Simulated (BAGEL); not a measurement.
# HNO2 (nitrous acid) at HF/6-31G(d) (density fitting with cc-pvqz-jkfit, spherical functions)

What is the vertical singlet–triplet gap of HNO2 (nitrous acid) at HF/6-31G* (density fitting with cc-pvqz-jkfit, spherical functions)? 

The calculation is run with BAGEL 1.2.2.

**Experimental background.**

Nitrous acid has planar trans and cis conformers, which need separate calculations. For the ideal gas at 0 K, a reference work gives formation enthalpies from the elements of $-17.37 \pm 0.32$ kcal/mol (trans) and $-16.85 \pm 0.32$ kcal/mol (cis) [1]. Another compilation gives $-78.66$ and $-76.57$ kJ/mol, respectively, for the gas [2]; these fit room temperature rather than 0 K, since the thermal shift makes the formation enthalpy more negative by roughly 6 kJ/mol. Both place trans lower, by $0.52$ kcal/mol [1] and $2.09$ kJ/mol [2]. Zero-point energy makes the 0 K formation enthalpies less negative than static reaction energies, by roughly 5 kcal/mol. The total dipole moment of the gas-phase cis conformer is compiled as $1.423$ D [4].

Infrared spectra were taken at 11 K in solid argon, on material sublimed from electron-irradiated ice and redeposited with the argon; both conformers were identified by comparison with literature band positions [3]. The trans lines include the O–H stretch at $3568.4$ cm$^{-1}$, the N=O stretch at $1688.1$ cm$^{-1}$ and, as the lower member of a close pair, the N–O–H bend at $1263.8$ cm$^{-1}$ [3]. For cis, the N=O stretch lies at $1632.8$ cm$^{-1}$ and the N–O stretch at $850.2$ cm$^{-1}$ [3]. These are anharmonic fundamentals of a molecule held in a matrix. A harmonic calculation should place the O–H stretch higher, by roughly 200 cm$^{-1}$, mostly through anharmonicity, with a smaller contribution from the lowering of this mode by argon.

Sources

[1] a printed reference work, on enthalpies of formation of small gas molecules
[2] a printed reference work, on thermochemical data and chemical exergy of inorganic compounds
[3] "VIZSLA -- Versatile Ice Zigzag Sublimation Setup for Laboratory Astrochemistry" (2021, arXiv:2107.00445)
[4] a printed reference work, on electric dipole moments of small molecules

This is context; the session makes no direct comparison.

### 1 The molecule

The species is HNO2 (4 atoms), meant as a singlet with charge 0. As SMILES, `O=NO`. Geometry: relaxed at PBE0-D4/def2-TZVP.

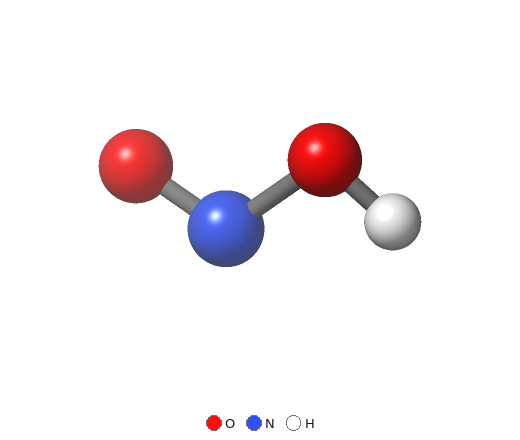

Viewed from a chosen angle; oxygen red, nitrogen blue, hydrogen white.

### 2 The energy at HF/6-31G(d) (density fitting with cc-pvqz-jkfit, spherical functions)

Input file job.json:

```json
{ "bagel": [

{
  "title": "molecule",
  "basis": "6-31gs.json",
  "df_basis": "cc-pvqz-jkfit",
  "angstrom": true,
  "geometry": [
    { "atom": "O", "xyz": [    0.413650,    0.047230,    1.437260 ] },
    { "atom": "N", "xyz": [    0.320150,   -0.419400,    0.377370 ] },
    { "atom": "O", "xyz": [   -0.362650,    0.434660,   -0.492650 ] },
    { "atom": "H", "xyz": [   -0.371140,   -0.062490,   -1.321980 ] }
  ]
},
{
  "title": "hf"
},
{
  "title": "print",
  "file": "orbitals.molden",
  "orbitals": true
}

]}
```

The basis set 6-31G* is read from a file made from the Basis Set Exchange's data (not shown).

Run with:

```console
BAGEL_NUM_THREADS=1 BAGEL job.json > job.out
```

The program printed:

```text
* using 1 threads per process

  ===============================================================
  ===============================================================

  *** Geometry ***

  { "atom" : "O", "xyz" : [      0.781685,      0.089252,      2.716028 ] },
  { "atom" : "N", "xyz" : [      0.604996,     -0.792551,      0.713126 ] },
  { "atom" : "O", "xyz" : [     -0.685309,      0.821388,     -0.930974 ] },
  { "atom" : "H", "xyz" : [     -0.701353,     -0.118089,     -2.498180 ] },

  Number of auxiliary basis functions:      369

  Since a DF basis is specified, we compute 2- and 3-index integrals:
    o Being stored without compression. Storage requirement is 0.006 GB

  Number of basis functions:       44
  Number of electrons      :       24

    * METHOD: MOLECULE                             0.09

  *** RHF ***

  === Nuclear Repulsion ===
    70.5538671060

      * DIIS with orbital gradients will be used.

  === RHF iteration (6-31gs.json) ===
      0       -204.48908598          0.03190118           0.01
      1       -204.56236318          0.02440523           0.01
      2       -204.62969513          0.00283490           0.01
      3       -204.63215065          0.00139591           0.01
      4       -204.63274375          0.00061822           0.01
      5       -204.63294443          0.00031487           0.01
      6       -204.63299398          0.00011875           0.01
      7       -204.63300204          0.00004573           0.01
      8       -204.63300250          0.00002575           0.01
      9       -204.63300260          0.00000908           0.01
     10       -204.63300263          0.00000297           0.01
     11       -204.63300263          0.00000141           0.01
     12       -204.63300263          0.00000047           0.01
     13       -204.63300263          0.00000018           0.01
     14       -204.63300263          0.00000007           0.01
     15       -204.63300263          0.00000004           0.01
     16       -204.63300263          0.00000001           0.01
    * SCF iteration converged.

    * Permanent dipole moment:
           (    0.052983,     0.427119,     0.862852) a.u.

    * METHOD: HF                                   0.22

    * METHOD: PRINT                                0.01

  ===============================================================
```

It took 0.44 s on 1 thread of Arm Neoverse V1, shared host.

### 3 The triplet

Input file job.json:

```json
{ "bagel" : [

{
  "title" : "molecule",
  "basis" : "6-31gs.json",
  "df_basis" : "cc-pvqz-jkfit",
  "angstrom" : true,
  "geometry" : [
    { "atom" : "O", "xyz" : [       0.413650,       0.047230,       1.437260 ] },
    { "atom" : "N", "xyz" : [       0.320150,      -0.419400,       0.377370 ] },
    { "atom" : "O", "xyz" : [      -0.362650,       0.434660,      -0.492650 ] },
    { "atom" : "H", "xyz" : [      -0.371140,      -0.062490,      -1.321980 ] }
  ]
},

{
  "title" : "uhf",
  "nopen" : 2
},

{
  "title" : "print",
  "file" : "orbitals.molden",
  "orbitals" : true
}

]}
```

The basis set 6-31G* is read from a file made from the Basis Set Exchange's data (not shown).

Run with:

```console
BAGEL_NUM_THREADS=1 BAGEL job.json > job.out
```

The program printed:

```text
* using 1 threads per process

  ===============================================================
  ===============================================================

  *** Geometry ***

  { "atom" : "O", "xyz" : [      0.781685,      0.089252,      2.716028 ] },
  { "atom" : "N", "xyz" : [      0.604996,     -0.792551,      0.713126 ] },
  { "atom" : "O", "xyz" : [     -0.685309,      0.821388,     -0.930974 ] },
  { "atom" : "H", "xyz" : [     -0.701353,     -0.118089,     -2.498180 ] },

  Number of auxiliary basis functions:      369

  Since a DF basis is specified, we compute 2- and 3-index integrals:
    o Being stored without compression. Storage requirement is 0.006 GB

  Number of basis functions:       44
  Number of electrons      :       24

    * METHOD: MOLECULE                             0.09

  *** Open-shell HF ***

  === Nuclear Repulsion ===
    70.5538671060

      * DIIS with orbital gradients will be used.

  === UHF iteration (6-31gs.json) ===
      0       -204.44773174          0.04981011           0.02
      1       -204.52378358          0.03498922           0.02
      2       -204.54671167          0.02584065           0.02
      3       -204.56996900          0.00262776           0.02
      4       -204.57202366          0.00191274           0.02
      5       -204.57345365          0.00164670           0.02
      6       -204.57486255          0.00127167           0.02
      7       -204.57640921          0.00063815           0.02
      8       -204.57670385          0.00028160           0.02
      9       -204.57674623          0.00013091           0.02
     10       -204.57675489          0.00006250           0.02
     11       -204.57675622          0.00003545           0.02
     12       -204.57675668          0.00001444           0.02
     13       -204.57675677          0.00000792           0.02
     14       -204.57675681          0.00000428           0.02
     15       -204.57675682          0.00000220           0.02
     16       -204.57675683          0.00000121           0.02
     17       -204.57675683          0.00000059           0.02
     18       -204.57675683          0.00000036           0.02
     19       -204.57675683          0.00000019           0.02
     20       -204.57675683          0.00000008           0.02
     21       -204.57675683          0.00000005           0.02
     22       -204.57675683          0.00000002           0.02
     23       -204.57675683          0.00000001           0.02
     24       -204.57675683          0.00000001           0.02
    * SCF iteration converged.

    * S^2 (UHF) is 2.0422

    * Permanent dipole moment:
           (    0.083573,     0.310159,     0.774968) a.u.

    * METHOD: UHF                                  0.58

    * METHOD: PRINT                                0.01

  ===============================================================
```

Wall time 0.8 s (1 thread of Arm Neoverse V1, shared host).

### 4 Results

Level: HF/6-31G* (density fitting with cc-pvqz-jkfit, spherical functions).

| quantity | value |
| --- | --- |
| singlet: total energy | -204.63300 Eh |
| singlet: dipole moment | 2.45 D |
| singlet: HOMO energy | -12.28 eV |
| singlet: LUMO energy | 3.02 eV |
| singlet: HOMO–LUMO gap | 15.30 eV |
| triplet: total energy | -204.57676 Eh |
| triplet: dipole moment | 2.13 D |
| triplet: ⟨S²⟩ | 2.042 |
| vertical energy of the triplet above the singlet | 1.531 eV |

In words: At this shape the triplet lies 1.53 eV (148 kJ/mol) above the singlet.
